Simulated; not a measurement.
# CH3F: rigid scan of one bond length

How does the energy of CH3F change as one bond is stretched? Aim: a rigid scan of one bond length, for CH3F, run from a script.

Program: an electronic-structure code, driven from Python. Level of theory: CCSD(T)/def2-TZVP. These are calculated values, not measurements.

**What is known from experiment.**

The species is fluoromethane, a symmetric top of C₃ᵥ symmetry, and most of the values are compiled ones from reference works. The compiled geometry has a C–F bond of 1.383 Å, a C–H bond of 1.100 Å and an H–C–H angle of 110.6° [6]; a rounded C–F length of 139 pm is also tabulated [10]. Hard X-ray diffraction on the fluid near and above its critical point gave a C–F distance of 1.416 ± 0.008 Å, independent of density [9]. This distance, called an equilibrium one in the source, comes from a Debye-equation fit with a separate displacement parameter [9]. It exceeds the compiled 1.383 Å by 0.033 Å, about four times its stated uncertainty, and is unusually long for this molecule, so it is a poor reference for the free-molecule geometry. The rotational constant B, perpendicular to the symmetry axis, is 25536.12 MHz [8]. An older microwave value of 0.851204 cm⁻¹ [7] is about 0.07% lower on conversion; the former is preferred because it matches the well-established ground-state constant.

The C–F stretch ν₃ of the isolated monomer lies at 1048.6 cm⁻¹ in the infrared [13]. An older compiled value puts the CH₃ deformation ν₂ at 1468 cm⁻¹ [14], but this figure is closer to the degenerate deformation ν₅, which lies slightly above ν₂, so the assignment is doubtful. The electric dipole moment is given as 6.19 × 10⁻³⁰ C m [1], 1.85 D [2] and 1.858 D [3], which agree to within 0.01 D. The mean static polarisability, from the dielectric constant, is 3.30 × 10⁻⁴⁰ C² m² J⁻¹ [1].

Photoelectron spectroscopy gives an adiabatic ionisation energy of 12.54 eV and a vertical one of 13.05 eV for the 2e orbital [4]; another compilation has 12.47 eV for the first ionisation energy [5]. The vertical value is the one to set beside a calculation at the fixed geometry of the neutral molecule. Core-level binding energies from X-ray photoelectron spectroscopy are 293.6 ± 0.2 eV for C 1s and 692.4 ± 0.2 eV for F 1s [11]. The proton affinity is 598.9 kJ/mol [12], and the C–F bond strength, for dissociation into CH₃ and F, is 460 kJ/mol [10]. Relative to a static calculation, anharmonicity lowers the C–F stretch by roughly 20–30 cm⁻¹, zero-point energy lowers the bond strength by roughly 25 kJ/mol, and the dielectric polarisability includes a positive vibrational part beyond the electronic one.

The compiled ¹H NMR shifts of the methyl protons are 4.26 ppm [18], 4.3 ppm [17] and 4.5 ppm [16], and the geminal ²J(H–H) coupling is −9.6 Hz [15]; these are suited only to coarse comparison.

Sources

[1] a printed reference work, on molecular polarisabilities and hyperpolarisabilities of small molecules
[2] a printed reference work, on gas-phase electric dipole moments of small molecules
[3] a printed reference work, on permittivity and dipole moments of gases
[4] a printed reference work, on ionization energies of small gas-phase molecules
[5] a printed reference work, on gas-phase proton affinities and ionisation energies
[6] a printed reference work, on calculated and experimental geometries of small molecules
[7] a printed reference work, on microwave rotational spectroscopy of symmetric top molecules
[8] a printed reference work, on rotational energy levels of symmetric rotor molecules
[9] "The structure of fluid trifluoromethane and methylfluoride" (2000, arXiv:cond-mat/0006157)
[10] a printed reference work, on naming, properties and preparation of alkyl halides
[11] a printed reference work, on core-level binding energies of small gas molecules
[12] a printed reference work, on gas-phase proton affinities of small molecules
[13] a printed reference work, on infrared predissociation spectroscopy of size-selected molecular clusters
[14] a printed reference work, on photoelectron spectra of fluoromethanes and halogenated ethane
[15] a printed reference work, on geminal proton coupling constants in NMR spectroscopy
[16] a printed reference work, on proton NMR chemical shifts of organic groups
[17] a printed reference work, on proton NMR shifts, units and azeotrope tables
[18] a printed reference work, on proton NMR chemical shifts and substituent effects

This is context; the session makes no direct comparison.

## Step 1: The structure

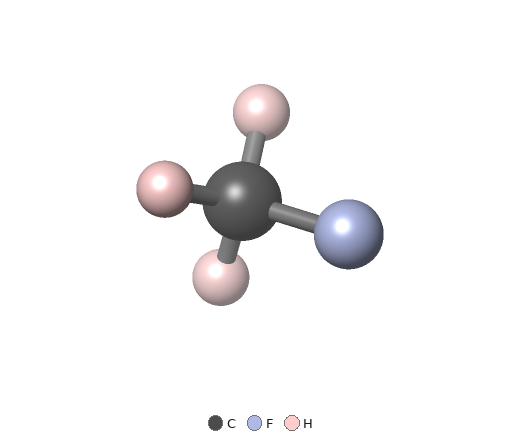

The starting structure, viewed from a chosen angle; carbon dark grey, fluorine light blue, hydrogen pink.

The script holds or builds the structure itself.

## Step 2: The code

The input, scan_ch3f.py:

```python
"""Potential curve of CH3F along one bond."""

import warnings

import dft as az
import matplotlib.pyplot as plt
import numpy as np

warnings.simplefilter("ignore", az.DeckWarning)

molecule = (
    az.Crystal.molecule()
    .atom("C", (-0.05797, 0.03761, 0.00892))
    .atom("F", (1.0765, -0.69902, -0.16591))
    .atom("H", (-0.91292, -0.63597, -0.0597))
    .atom("H", (-0.09547, 0.79304, -0.77669))
    .atom("H", (-0.01015, 0.50433, 0.99338))
)

symbols = [site.symbol for site in molecule.cartesian_sites]
start = np.array([site.position_ang for site in molecule.cartesian_sites])
axis = (start[4] - start[0]) / np.linalg.norm(start[4] - start[0])
moving = [4]
lengths, energies = [0.96, 1.003, 1.047, 1.091, 1.134, 1.178, 1.221, 1.287], []
for length in lengths:
    xyz = start.copy()
    xyz[moving] += (length - np.linalg.norm(start[4] - start[0])) * axis
    point = az.Crystal.molecule()
    for symbol, place in zip(symbols, xyz):
        point = point.atom(symbol, place.tolist())
    calculation = point.calculation().basis(gaussian="def2-TZVP").correlation("ccsd_t")
    r = calculation.run(threads=1).report
    energies.append(r["free_energy_ev"])
    print(f"r = {length:6.3f} A  E = {energies[-1]:.5f} eV  <S^2> = {abs(r['mean_field']['state']['spin_squared']):.3f}")

# quartic fit about the minimum
fit = np.polynomial.Polynomial.fit(lengths, np.array(energies) - min(energies), 4).convert()
roots = [r.real for r in fit.deriv().roots() if abs(r.imag) < 1e-9 and fit.deriv(2)(r.real) > 0]
r_e = min(roots, key=lambda r: abs(r - lengths[int(np.argmin(energies))]))
print(f"minimum of the fit at {r_e:.4f} A, force constant {fit.deriv(2)(r_e):.2f} eV/A^2")
plt.figure(figsize=(4.5, 3))
plt.plot(lengths, np.array(energies) - min(energies), "o-")
plt.xlabel("bond length (A)")
plt.ylabel("E - E(min) (eV)")
plt.tight_layout()
plt.savefig("scan.png", dpi=100)
```

## Step 3: What the engine is handed

The engine receives this input (first run):

```yaml
crystal:
  periodic: [false, false, false]
  atoms:
    - { symbol: C, position_ang: [-0.05797, 0.03761, 0.00892] }
    - { symbol: F, position_ang: [1.0765, -0.69902, -0.16591] }
    - { symbol: H, position_ang: [-0.91292, -0.63597, -0.0597] }
    - { symbol: H, position_ang: [-0.09547, 0.79304, -0.77669] }
    - { symbol: H, position_ang: [-0.015874127677693625, 0.4484628969106405, 0.8755386212132525] }
basis:
  gaussian:
    orbitals: def2-TZVP
correlation:
  method: ccsd_t
```

## Step 4: Launch

Started as:

```bash
python scan_ch3f.py
```

The program printed:

```text
r =  0.960 A  E = -3797.10241 eV  <S^2> = 0.000
r =  1.003 A  E = -3797.32475 eV  <S^2> = 0.000
r =  1.047 A  E = -3797.44658 eV  <S^2> = 0.000
r =  1.091 A  E = -3797.48487 eV  <S^2> = 0.000
r =  1.134 A  E = -3797.45949 eV  <S^2> = 0.000
r =  1.178 A  E = -3797.38389 eV  <S^2> = 0.000
r =  1.221 A  E = -3797.27281 eV  <S^2> = 0.000
r =  1.287 A  E = -3797.05079 eV  <S^2> = 0.000
minimum of the fit at 1.0929 A, force constant 33.14 eV/A^2
```

Wall time 16 s (1 thread of Arm Neoverse V1, shared host); peak memory 0.32 GiB.

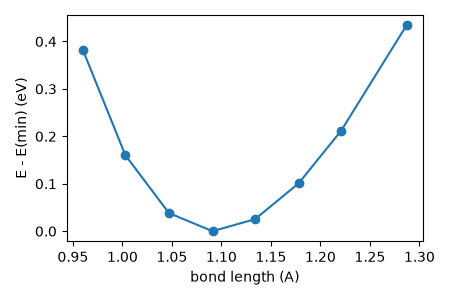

The script's own figure, scan.png.

## Step 5: What changed from run to run

The engine's inputs for some of the other runs:

Run 2, against run 1:

```diff
@@ -8 +8 @@
-    - { symbol: H, position_ang: [-0.015874127677693625, 0.4484628969106405, 0.8755386212132525] }
+    - { symbol: H, position_ang: [-0.01398858339659032, 0.46686568291809627, 0.9143559136217627] }
```

Run 4, against run 1:

```diff
@@ -8 +8 @@
-    - { symbol: H, position_ang: [-0.015874127677693625, 0.4484628969106405, 0.8755386212132525] }
+    - { symbol: H, position_ang: [-0.010129795100378898, 0.5045271984682383, 0.9937959538996443] }
```

Run 5, against run 1:

```diff
@@ -8 +8 @@
-    - { symbol: H, position_ang: [-0.015874127677693625, 0.4484628969106405, 0.8755386212132525] }
+    - { symbol: H, position_ang: [-0.008244250819275597, 0.522929984475694, 1.0326132463081545] }
```

## Step 6: The engine's runs

One row for each of the 8 runs:

```csv
run,distance (Å),energy from run 4 (eV),iterations in all,CPU time (s)
1,0.96,0.3825,17,1.8
2,1.00,0.1601,17,1.8
3,1.05,0.0383,17,1.8
4,1.09,0.0000,17,1.8
5,1.13,0.0254,17,1.8
6,1.18,0.1010,17,1.8
7,1.22,0.2121,17,1.8
8,1.29,0.4341,17,1.9
```

## Step 7: Results

```
                        quantity     value
bond length at the fit's minimum  1.0929 Å
                   runs compared         8
                 range of energy  0.434 eV
      lowest point, distance (Å)      1.09
```

**Reading.** The curve has its lowest point inside the range, at 1.09. The ends stand 0.382 and 0.434 eV above it. The distance scanned is the script's pair 0, 4. Caveats:
- The rest of the molecule is held rigid at a force-field or estimated start geometry, and the basis set is modest; single-reference methods fail as a bond breaks.
- The orbitals are restricted, so S² is zero by construction.
- S² is that of the Hartree-Fock reference.
